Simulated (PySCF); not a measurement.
# MP2/STO-6G run of NF3 (nitrogen trifluoride)

What is the vertical ionisation energy of NF3 (nitrogen trifluoride) at MP2/STO-6G? Input form: a Python script.

Program for the calculation: PySCF 2.14.0.

6 further runs of the same task are left out: 6 set aside as unsound or not needed.

**What is known from experiment.**

NF₃ is a trigonal pyramid with three equivalent N–F single bonds and a lone pair on nitrogen. Reference works give the bond length as 1.371 Å [4], 1.37 Å [5] and 1.36 ± 0.02 Å [6], and the F–N–F angle as 102.1° [5], 102.3° [7] and 102.5 ± 1.5° [6]. These compiled geometries are a guide rather than a fine test.

The compiled rotational constants are more precise: B₀ = 0.356282 cm⁻¹ for the ¹⁴N species [9], and 10680.96 MHz perpendicular to the symmetry axis, from rotational spectroscopy [10]. After conversion of units they agree to about one part in 10⁵. A bond length of 1.371 Å with an angle of 102.1° reproduces them to about 0.1%, whereas 1.36 Å with 102.5° gives a constant more than 1% too large, though still within the uncertainty of that bond length.

Two compiled fundamentals belong to the N–F stretches: ν₁, the symmetric one, at 1032 cm⁻¹ and ν₃, the degenerate one, at 905 cm⁻¹ [13].

The mean N–F bond energy is compiled as 66.7 kcal/mol [8]. Removing the first fluorine, NF₃ → NF₂ + F, takes 58.4 ± 4.4 kcal/mol [3], a different quantity. This was derived through a thermochemical cycle from the N₂F₄ dissociation enthalpy, measured by mass spectrometry, and literature formation enthalpies, among them −29.7 ± 1.8 kcal/mol for NF₃, quoted from earlier work [3].

For the formation enthalpy of the gas, reference works give a standard value of −132.1 kJ/mol [1], about −32 kcal/mol, and −30.06 ± 0.3 kcal/mol for the ideal gas at 0 K [2]. The gap between these two has the sign and rough size expected for warming from 0 K to room temperature. Putting the standard value into the cycle would raise the first dissociation energy by about 2 kcal/mol, well inside its uncertainty.

A static calculation should give harmonic stretching wavenumbers roughly 20 cm⁻¹ above the fundamentals, an equilibrium rotational constant slightly above B₀, and an atomisation energy larger by the zero-point energy, roughly 6 kcal/mol.

The compiled dipole moments are small and close together: 0.23 D [5], 0.235 D [11] and 0.24 D [12]. Reference works also give a ¹⁴N quadrupole coupling with a magnitude of 7.07 MHz in the gas [14] (the constant along the symmetry axis is negative) and an average ground-state dipole polarizability of 3.62 × 10⁻²⁴ cm³ [15]. The latter is a static value that likely includes a vibrational part, so a purely electronic polarizability should come out clearly lower. The compiled first ionisation energy, 13.2 eV [16], is an old value; the modern one is near 13 eV.

Sources

[1] a printed reference work, on standard thermodynamic data of inorganic substances
[2] a printed reference work, on enthalpies of formation of small gas molecules
[3] "Mass Spectrometric Study of NF2, NF3, N2F2, and N2F4" (1961, doi:10.6028/jres.065A.041)
[4] a printed reference work, on bond lengths, covalent radii and electronegativity differences
[5] a printed reference work, on dipole moments and bond data of small molecules
[6] a printed reference work, on bond lengths and angles of inorganic molecules
[7] a printed reference work, on bond angles and electron pair repulsion in molecules
[8] a printed reference work, on polar covalence and bond energies of gaseous halides
[9] a printed reference work, on rotational constants and geometries of four-atomic molecules
[10] a printed reference work, on rotational energy levels of symmetric rotor molecules
[11] a printed reference work, on permittivity and dipole moments of gases
[12] a printed reference work, on molecular shape and dipole moments of molecules
[13] a printed reference work, on rotational constants, vibrational frequencies and rotation barriers of molecules
[14] a printed reference work, on nuclear quadrupole resonance of inorganic compounds
[15] a printed reference work, on average electric dipole polarizabilities of molecules
[16] a printed reference work, on ionisation energies of atoms and small molecules

The runs below aren't set against these values.

### 1 The molecule

The species is NF3 (4 atoms), meant as a singlet with charge 0. As SMILES, `FN(F)F`. The coordinates come from a GFN2-xTB relaxation.

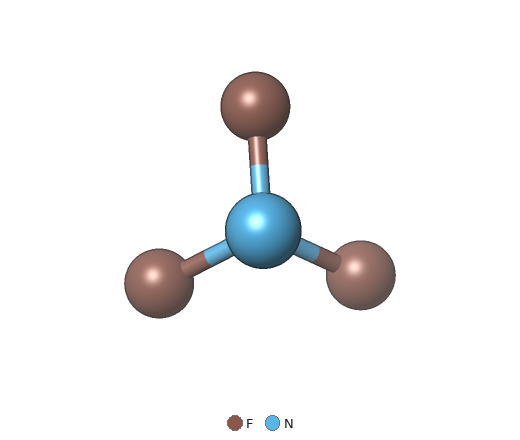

Viewed from a chosen angle; fluorine brown, nitrogen blue.

### 2 A single-point energy at MP2/STO-6G

The input, calc.py:

```python
from pyscf import gto, mp

mol = gto.Mole()
mol.atom = [
    ('F', (0.623050, -0.000560, 1.070480)),
    ('N', (0.341300, -0.071640, -0.257040)),
    ('F', (-0.635810, -1.014280, -0.318110)),
    ('F', (-0.328540, 1.086490, -0.495330)),
]
mol.basis = 'sto-6g'
mol.spin = 0
mol.verbose = 3
mol.max_memory = 1860
mol.build()

mf = mol.RHF()
mf.conv_tol = 1e-10
mf.kernel()
if not mf.converged:
    mf = mf.newton().run(mf.mo_coeff, mf.mo_occ)

pt = mp.MP2(mf, frozen=4).run()
e_final = pt.e_tot
print('E = %.10f Eh' % e_final)
```

Started as:

```console
OMP_NUM_THREADS=1 python calc.py
```

Log:

```text
converged SCF energy = -351.047712898317
E(RMP2) = -351.152522712027  E_corr = -0.104809813709288
E(SCS-RMP2) = -351.163104645966  E_corr = -0.115391747649055
E = -351.1525227120 Eh
```

Wall time 0.95 s (1 thread of Intel Xeon Platinum 8375C at 2.90GHz (Ice Lake), shared host); peak memory 0.12 GiB.

### 3 The doublet cation

The input, job.py:

```python
from pyscf import gto, scf, mp

mol = gto.Mole()
mol.atom = 'F 0.623050 -0.000560 1.070480; N 0.341300 -0.071640 -0.257040; F -0.635810 -1.014280 -0.318110; F -0.328540 1.086490 -0.495330'
mol.verbose = 3
mol.spin = 1
mol.basis = 'sto-6g'
mol.max_memory = 1860
mol.charge = 1
mol.build()

mf = scf.UHF(mol)
mf.conv_tol = 1e-10
mf.kernel()
if not mf.converged:
    mf = mf.newton().run(mf.mo_coeff, mf.mo_occ)

pt = mp.MP2(mf, frozen=4).run()
e_tot = pt.e_tot
print('Final energy', e_tot)
```

Started as:

```console
OMP_NUM_THREADS=1 python job.py
```

Log:

```text
converged SCF energy = -350.681569353808  <S^2> = 0.79289816  2S+1 = 2.0424477
E(UMP2) = -350.819666448223  E_corr = -0.138097094414582
E(SCS-UMP2) = -350.82457185734  E_corr = -0.143002503531508
Final energy -350.8196664482227
```

Wall time 1.1 s (1 thread of Intel Xeon Platinum 8375C at 2.90GHz (Ice Lake), shared host); peak memory 0.12 GiB.

### 4 Results

Level: MP2/STO-6G, 4 core orbitals frozen.

```
                                                                  quantity          value
                                                 singlet NF3: total energy  -351.15252 Eh
                         singlet NF3: dipole moment (Hartree–Fock density)         0.40 D
                          singlet NF3: HOMO energy (Hartree–Fock orbitals)      -10.83 eV
                          singlet NF3: LUMO energy (Hartree–Fock orbitals)       12.47 eV
                        singlet NF3: HOMO–LUMO gap (Hartree–Fock orbitals)       23.29 eV
                  singlet NF3: correlation energy (4 core orbitals frozen)     -104.8 mEh
                                              doublet cation: total energy  -350.81967 Eh
doublet cation: HOMO energy (Hartree–Fock orbitals) (highest over α and β)      -24.09 eV
 doublet cation: LUMO energy (Hartree–Fock orbitals) (lowest over α and β)       -8.87 eV
               doublet cation: correlation energy (4 core orbitals frozen)     -138.1 mEh
                         doublet cation: ⟨S²⟩ of the reference determinant          0.793
                        vertical ionisation energy (to the doublet cation)       9.057 eV
```

What this shows: The vertical ionisation energy comes to 9.06 eV (209 kcal/mol). In a minimal basis such a difference can be off by several eV, whatever the method. Mulliken charges (singlet NF3) of the mean-field density run from -0.06 on F1 to +0.18 on N2; they depend strongly on the basis.
